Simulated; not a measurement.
**SnTe (Fm-3m): projected density of states, by script**

The task is a projected density of states, for SnTe (Fm-3m).

The COD entry's cell or inner coordinates are ideal or old and differ from later refinements, so a difference from it is no clean test against experiment.

Program: an electronic-structure code through its Python package. Level of theory: DFT PBEsol, plane waves, PAW. These are calculated values, not measurements.

**The experiment to reproduce.**

A printed reference work, textbook reports, for a bulk crystal of SnTe at 300 K: band gap 0.18 eV (direct).

How close the calculation comes is told below.

### 1 The system

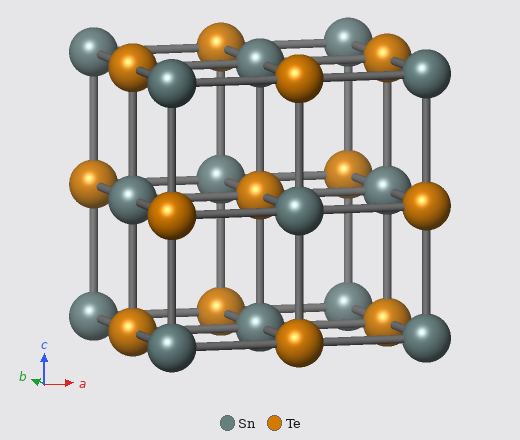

The structure that the script starts from, seen slightly off an axis (tin teal, tellurium orange). The cell is the conventional one. Atoms on cell faces are repeated.

No structure file is read: the coordinates are typed or built in the script.

### 2 The code

File pdos_snte.py:

```python
# -*- coding: utf-8 -*-
"""Projected density of states of SnTe."""

import dft as az
import numpy as np

lattice = az.Lattice.of(
    (0.0, 3.15085, 3.15085),
    (3.15085, 0.0, 3.15085),
    (3.15085, 3.15085, 0.0),
)
sites = [
    ("Sn", (0.0, 0.0, 0.0)),
    ("Te", (0.5, 0.5, 0.5)),
]
crystal = az.Crystal(lattice=lattice)
for symbol, position in sites:
    crystal = crystal.atom(symbol, position)

calc = (
    crystal.calculation()
    .kpoints(density=2.7)
    .functional("PBEsol")
    .occupations("fixed")
    .scf(extra_bands=10)
    .density_of_states(projected=True, energy_step=0.1)
)
res = calc.run()
report = res.report

dos = res.density_of_states()
energy = np.asarray(dos.energies_ev) - dos.fermi_ev
curves = {}
for site in res.projected_density_of_states().sites:
    for shell in site.shells:
        weight = sum(np.sum(curve.g_bin_mean_per_ev, axis=0) for curve in shell.curves)
        name = f"{site.species} {shell.label}"
        curves[name] = curves.get(name, 0) + weight

step = energy[1] - energy[0]
windows = [(-6, -3), (-3, 0), (0, 4)]
print("states by shell in windows of E - E_F (eV):", windows)
for name, g in curves.items():
    print(f"{name:8s}", " ".join(f"{step * g[(energy >= a) & (energy < b)].sum():8.3f}" for a, b in windows))
filled = (energy < 0) & (energy > -6)
for name, g in curves.items():
    if g[filled].sum() * step > 0.5:
        print(f"centre of {name}: {np.average(energy[filled], weights=g[filled]):.2f} eV")
```

### 3 Launch

Started as:

```console
> python pdos_snte.py
```

Output:

```text
DeckWarning: basis.ecutwfc = 420 eV, auto-derived from the records' recommended cutoffs: set by Sn (normal level)
states by shell in windows of E - E_F (eV): [(-6, -3), (-3, 0), (0, 4)]
Sn 5S       0.120    0.382    0.091
Sn 5P       0.698    0.997    2.716
Sn 4D       0.002    0.005    0.001
Te 5S       0.050    0.073    0.166
Te 5P       1.162    2.569    0.965
Te 4D       0.000    0.001    0.002
centre of Sn 5S: -2.10 eV
centre of Sn 5P: -2.63 eV
centre of Te 5P: -2.46 eV
```

(Warnings from the package without file and line.)

It took 1.6 s on 1 thread of Arm Neoverse V2, shared host; peak memory 0.36 GiB.

Lines on the test bed's own set-up are left out of the output.

A comment line of the script is reworded here; the code is as run.

### 4 What the engine kept of the run

The report of the run holds:

```csv
item,value
SCF cycles in all,6
k-points solved,10
plane waves,1243
bands,25
valence electrons,30
free energy (eV),-12851.85603
Fermi level (eV),9.179
"lowest empty less highest filled level on the mesh, by band count (eV)",0.889
```

### 5 Density of states

From dos.tsv among the run's results, states per cell in windows of 2 eV from the Fermi level (on a coarse mesh the curve is spiky, and it ends where the bands solved end):

```csv
from,to,states
-10,-8,0.00
-8,-6,1.88
-6,-4,0.58
-4,-2,3.18
-2,0,2.36
0,2,1.58
2,4,3.08
4,6,2.82
6,8,2.25
```

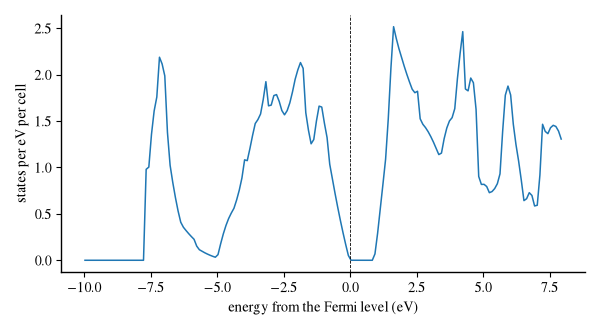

Density of states.

### 6 Outcome

| quantity | value |
| --- | --- |
| free energy | -12851.8560 eV (-6425.9280 eV/atom) |
| gap on the mesh | 0.89 eV |

What this shows: On the mesh the gap is 0.89 eV; the true edges may lie between its points. A measured gap of SnTe is 0.18 eV (direct; 300 K; a printed reference work, textbook); the calculated 0.89 eV misses it by +393.7 %. No excitons or temperature enter the calculation. Along an axis with an odd division the mesh misses the point at one half; a gap read on a finite mesh is an upper bound on this functional's gap. Spin-orbit coupling, left out here, can change this gap by several tenths of an eV, and inverted bands can meet off the mesh. The Fermi level of a run with fixed occupations marks the highest occupied state on its mesh, not mid-gap. Of the deposited cell: the entry's cell lengths or inner coordinates differ somewhat from later room-temperature determinations. The crystal has a gap of about 0.89 eV on the mesh; bins of finite width blur the band edges. Curves are summed over the cell's atoms. Only shells that the potentials hold have channels, so projections don't add up to the total, least of all where a shell is missing (p of most metals); heights and places of peaks move with the mesh. The computed bands are complete only to about 8.2 eV above the Fermi level; beyond that the density of states is undercounted. A band centre counts only the states inside the window taken.
